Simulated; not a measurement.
# MgF₂: one molecule under many settings

How do the results and run time of MgF₂ respond when the settings are drawn wide?

Computed with an electronic-structure code, Gaussian basis. Level: the settings change from run to run.

**What is known from experiment.**

All the values below are compiled ones from reference works, and they serve as general checks rather than fine tests.

The standard enthalpy of formation of the gas from the elements is given as −723.5 kJ/mol [1]. An older compiled value, −182.9 kcal/mol at 298.15 K [2], is about 40 kJ/mol more negative. The first is the better reference, since it lies close to the modern value of about −174 kcal/mol and the second does not.

The mean Mg–F bond energy is listed as 131.3 kcal/mol [5]. This is half the energy of separating the molecule into atoms, not the energy needed to remove the first fluorine. It is also an old figure, some 8 kcal/mol above what modern thermochemistry gives.

The Mg–F bond length is 177 pm in the isolated molecule [6], an older value from electron diffraction at high temperature. It is suited only to a check to within a few picometres, and thermal motion makes it longer than the calculated equilibrium distance.

Two sets of vibrational frequencies refer to molecules held in a matrix. One, listed for a linear molecule, has the symmetric stretch at 550, the bend at 249 and the antisymmetric stretch at 842 cm⁻¹ [3]. The other, listed for a bent molecule, has 477, 240 and 840 cm⁻¹ [4]. The bent geometry, the 477 cm⁻¹ assignment and the assignment of the bend have all been disputed, so the antisymmetric stretch is the most useful of the three for comparison. Anharmonicity and the interaction with the matrix both tend to place its observed band below the harmonic frequency calculated for the free molecule.

Sources

[1] a printed reference work, on thermodynamic data and electrode potentials of magnesium compounds
[2] a printed reference work, on thermodynamic tables of gaseous halides and elements
[3] a printed reference work, on vibrational frequencies of triatomic metal halide molecules
[4] a printed reference work, on vibrational frequencies of triatomic metal halides
[5] a printed reference work, on polar covalence and bond energies of gaseous halides
[6] a printed reference work, on bonding and geometry of period 3 fluorides

The runs below aren't set against these values.

## 1. The molecule

An earlier PBE0-D4 in a triple-zeta def2 set relaxation fixed the geometry.

3 atoms, charge 0, spin multiplicity 1.

Atoms are counted from 1 here; the program's logs count them from 0.

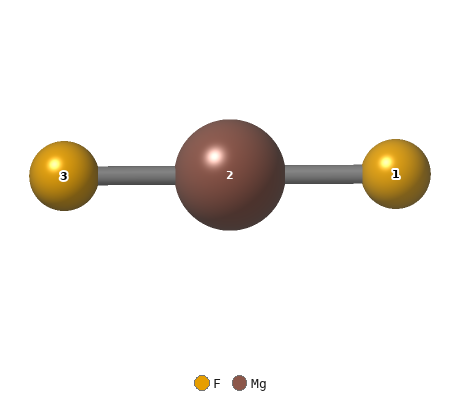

The structure; fluorine amber, magnesium brown; atoms are numbered from 1 in the order of the file.

## 2. wB97X/def2-SVPD

Options: the search for lower states set to off.

in.yaml

```yaml
crystal:
  periodic: [false, false, false]
  atoms:
    - {symbol: F, position_ang: [-1.414782, 0.734806, -0.700835]}
    - {symbol: Mg, position_ang: [-0.003626, -0.021565, -0.004411]}
    - {symbol: F, position_ang: [1.407507, -0.778041, 0.691946]}
basis:
  gaussian: {orbitals: def2-SVPD}
hamiltonian: {xc: {name: wB97X}}
scf: {lower_state_search: off}
output: {forces: true}
```

Command:

```console
$ dft run in.yaml --threads 2 --pin off --events-out ev --progress --plain --max-ram 32768MiB --backend cpu
```

Output:

```text
Functional definition: wB97X
  name "wB97X"
  cite "Chai & Head-Gordon, J. Chem. Phys. 128, 084106 (2008) doi:10.1063/1.2834918"
  cite "Becke, J. Chem. Phys. 107, 8554 (1997) doi:10.1063/1.475007"
  parameter omega = 0.3/bohr
  parameter cx = 0.157706
  parameter cx1 = 0.726479
  parameter cx2 = 1.04760
  parameter cx3 = -5.70635
  parameter cx4 = 13.2794
  parameter css1 = -4.33879
  parameter css2 = 18.2308
  parameter css3 = -31.7430
  parameter css4 = 17.2901
  parameter cos1 = 2.37031
  parameter cos2 = -11.3995
  parameter cos3 = 6.58405
  parameter cos4 = -3.78132
  # The coefficients of nought are those of the uniform gas.
  exchange = spin_sum(e_x_unif_sr(omega)*poly(b97_u_x, 1 - cx, cx1, cx2, cx3, cx4)) + cx*exact_x_sr(omega)
      + exact_x_lr(omega)
  correlation = spin_sum(e_c_pw_same_spin*poly(b97_u_same, 1, css1, css2, css3, css4))
      + integral(e_c_pw_opposite_spin*poly(b97_u_opposite, 1, cos1, cos2, cos3, cos4))
these checks for a lower state are left out or cut short: stability, starts, cluster_reference, orbital_swaps, neighbouring_geometries, increment
578 factors; their error is unknown
228 factors; integrals over basis functions are off by at most 3.3e-5 eV
mean field evaluation 1: about -10869.6829 eV, gradient 5.6e1 eV
mean field evaluation 2: about -10867.3166 eV, gradient 7.3e1 eV
mean field evaluation 4: about -10874.7719 eV, gradient 5.5e-1 eV
mean field evaluation 8: about -10874.8239 eV, gradient 3.0e-2 eV
mean field evaluation 16: about -10874.8239 eV, gradient 1.4e-6 eV
mean field -10874.82387184 eV, -399.6424060698 hartree, gradient 1.3e-6 eV, S^2 0.000000; 0 other end points of the search recorded, 0 dependent functions left out
the calculation of the forces begins
reference -10874.82384089 eV, -399.6424049325 hartree; 15, 15 occupied and 52, 52 virtual orbitals, 578 factors
Total energy: -10874.82384089 eV, -399.6424049325 hartree
Atom 0 at    -1.414782     0.734806    -0.700835 Å, force    -0.362441     0.194306    -0.178851 eV/Å
Atom 1 at    -0.003626    -0.021565    -0.004411 Å, force    -0.000010    -0.000044    -0.000028 eV/Å
Atom 2 at     1.407507    -0.778041     0.691946 Å, force     0.362450    -0.194262     0.178879 eV/Å
Dipole moment:     0.000017     0.000078     0.000050 e Å
Checks for a lower state left out: stability, starts, cluster_reference, orbital_swaps, neighbouring_geometries, increment
```

It took 2 s on 2 threads, shared host.

Largest force 0.448 eV/Å, dipole 0.00 D.

## 3. wB97/ANO-RCC-VTZP

Set apart from the defaults: density fitting with def2-universal-jkfit.

Edit in.yaml of step 2 so:

```diff
@@ -7,5 +7,3 @@
 basis:
-  gaussian: {orbitals: def2-SVPD}
-hamiltonian: {xc: {name: wB97X}}
-scf: {lower_state_search: off}
-output: {forces: true}
+  gaussian: {orbitals: ANO-RCC-VTZP, fitting: {mean_field: def2-universal-jkfit}}
+hamiltonian: {xc: {name: wB97}}
```

Same command.

Output:

```text
Functional definition: wB97
  name "wB97"
  cite "Chai & Head-Gordon, J. Chem. Phys. 128, 084106 (2008) doi:10.1063/1.2834918"
  cite "Becke, J. Chem. Phys. 107, 8554 (1997) doi:10.1063/1.475007"
  parameter omega = 0.4/bohr
  parameter cx1 = 1.13116
  parameter cx2 = -2.74915
  parameter cx3 = 12.0900
  parameter cx4 = -5.71642
  parameter css1 = -2.55352
  parameter css2 = 11.8926
  parameter css3 = -26.9452
  parameter css4 = 17.0927
  parameter cos1 = 3.99051
  parameter cos2 = -17.0066
  parameter cos3 = 1.07292
  parameter cos4 = 8.88211
  # The coefficients of nought are those of the uniform gas.
  exchange = spin_sum(e_x_unif_sr(omega)*poly(b97_u_x, 1, cx1, cx2, cx3, cx4)) + exact_x_lr(omega)
  correlation = spin_sum(e_c_pw_same_spin*poly(b97_u_same, 1, css1, css2, css3, css4))
      + integral(e_c_pw_opposite_spin*poly(b97_u_opposite, 1, cos1, cos2, cos3, cos4))
266 factors; integrals over basis functions are off by at most 1.4e0 eV
266 factors; integrals over basis functions are off by at most 7.9e-3 eV
mean field evaluation 1: about -10891.8838 eV, gradient 5.7e1 eV
mean field evaluation 2: about -10889.3949 eV, gradient 7.7e1 eV
mean field evaluation 4: about -10896.9314 eV, gradient 8.3e-1 eV
mean field evaluation 8: about -10896.9345 eV, gradient 1.5e-2 eV
mean field evaluation 16: about -10896.9345 eV, gradient 1.0e-5 eV
mean field -10896.93446427 eV, -400.4549553545 hartree, gradient 1.0e-5 eV, S^2 0.000000; 0 other end points of the search recorded, 0 dependent functions left out
reference -10896.93444380 eV, -400.4549546021 hartree; 15, 15 occupied and 79, 79 virtual orbitals, 266 factors
Total energy: -10896.93444380 eV, -400.4549546021 hartree
Relativity: scalar
```

Wall time 2.7 s (2 threads, shared host).

## 4. PBE-QIDH/aug-cc-pVDZ

This run has the search for lower states set to full.

Edit in.yaml of step 3 so:

```diff
@@ -7,3 +7,5 @@
 basis:
-  gaussian: {orbitals: ANO-RCC-VTZP, fitting: {mean_field: def2-universal-jkfit}}
-hamiltonian: {xc: {name: wB97}}
+  gaussian: {orbitals: aug-cc-pVDZ}
+hamiltonian: {xc: {name: PBE-QIDH}}
+scf: {lower_state_search: full}
+output: {forces: true}
```

Launched as before.

Output:

```text
Functional definition: PBE-QIDH
  name "PBE-QIDH"
  cite "Brémond, Sancho-García, Pérez-Jiménez & Adamo, J. Chem. Phys. 141, 031101 (2014) doi:10.1063/1.4890314"
  cite "Perdew, Burke & Ernzerhof, Phys. Rev. Lett. 77, 3865 (1996) doi:10.1103/PhysRevLett.77.3865"
  parameter a = 3^(-1/3)
  parameter c = 1/3
  exchange = (1 - a)*pbe_x + a*exact_x
  correlation = (1 - c)*pbe_c + c*(mp2_os + mp2_ss)
681 factors; integrals over basis functions are off by at most 6.0e-4 eV
mean field evaluation 1: about -10862.0656 eV, gradient 5.0e1 eV
mean field evaluation 2: about -10862.0645 eV, gradient 5.0e1 eV
mean field evaluation 4: about -10866.0844 eV, gradient 8.6e-1 eV
mean field evaluation 8: about -10866.0869 eV, gradient 1.2e-2 eV
mean field -10866.08691070 eV, -399.3213286700 hartree, gradient 3.4e-6 eV, S^2 0.000000; 0 other end points of the search recorded, 0 dependent functions left out
3 core orbitals not correlated: weight in the atoms' cores, before any rotation towards them, 1.000 or more for the frozen orbitals, at most 0.000 for the correlated occupied ones
reference -10866.08692269 eV, -399.3213291106 hartree; 12, 12 occupied and 58, 58 virtual orbitals, 681 factors
second order -13.99385002 eV of doubles, -0.00000000 eV of singles
the calculation of the forces begins
mean field evaluation 16: about -10866.0853 eV, gradient 3.3e-2 eV
Total energy: -10870.75153936 eV, -399.4927506115 hartree
Atom 0 at    -1.414782     0.734806    -0.700835 Å, force    -0.086885     0.046610    -0.042860 eV/Å
Atom 1 at    -0.003626    -0.021565    -0.004411 Å, force    -0.000014    -0.000065    -0.000042 eV/Å
Atom 2 at     1.407507    -0.778041     0.691946 Å, force     0.086899    -0.046544     0.042901 eV/Å
Dipole moment:     0.000017     0.000077     0.000049 e Å
```

It took 3.4 s on 2 threads, shared host.

Largest force 0.108 eV/Å, dipole 0.00 D.

## 5. wPBEh/def2-TZVPD

This run has charge +1, multiplicity 2, atoms shaken by 0.03 Å, a grid of angular degree 47.

in.yaml

```yaml
crystal:
  periodic: [false, false, false]
  atoms:
    - {symbol: F, position_ang: [-1.413155, 0.747717, -0.718332]}
    - {symbol: Mg, position_ang: [0.045919, 0.016981, 0.031701]}
    - {symbol: F, position_ang: [1.400850, -0.769920, 0.732005]}
basis:
  gaussian: {orbitals: def2-TZVPD, final_grid: {core_spheres: 20, valence_spheres: 16, degree: 47}}
total_charge: 1
magnetization: {spin_polarized: true, initial_magnetization: 1}
hamiltonian: {xc: {name: wPBEh}}
```

Same command.

Output:

```text
Functional definition: wPBEh
  name "wPBEh"
  cite "Heyd, Scuseria & Ernzerhof, J. Chem. Phys. 118, 8207 (2003) doi:10.1063/1.1564060"
  cite "Krukau, Vydrov, Izmaylov & Scuseria, J. Chem. Phys. 125, 224106 (2006) doi:10.1063/1.2404663"
  cite "Heyd & Scuseria, J. Chem. Phys. 120, 7274 (2004) doi:10.1063/1.1668634"
  cite "Ernzerhof & Perdew, J. Chem. Phys. 109, 3313 (1998) doi:10.1063/1.476928"
  cite "Perdew, Burke & Ernzerhof, Phys. Rev. Lett. 77, 3865 (1996) doi:10.1103/PhysRevLett.77.3865"
  parent pbe
  parameter a = 0.25
  parameter omega = 0.11/bohr
  exchange = wpbe_x - a*pbe_x_sr(omega) + a*exact_x_sr(omega)
  correlation = pbe_c
702 factors; their error is unknown
61 factors; integrals over basis functions are off by at most 7.2e-6 eV
mean field evaluation 1: about -10850.7781 eV, gradient 6.8e1 eV
mean field evaluation 2: about -10625.5976 eV, gradient 1.8e2 eV
mean field evaluation 4: about -10853.8309 eV, gradient 5.5e1 eV
mean field evaluation 8: about -10862.9426 eV, gradient 1.6e1 eV
mean field evaluation 16: about -10864.2123 eV, gradient 6.6e-2 eV
mean field evaluation 32: about -10864.2107 eV, gradient 7.2e-1 eV
mean field evaluation 64: about -10864.2124 eV, gradient 1.1e-1 eV
mean field -10864.21257991 eV, -399.2524482839 hartree, gradient 2.3e-6 eV, S^2 0.758708; 5 other end points of the search recorded, 0 dependent functions left out
reference -10864.21263835 eV, -399.2524504315 hartree; 15, 14 occupied and 100, 101 virtual orbitals, 702 factors
Total energy: -10864.21263835 eV, -399.2524504315 hartree
```

Wall time 81 s (2 threads, shared host).

⟨S²⟩ 0.759.

[end of part 1 of 2]
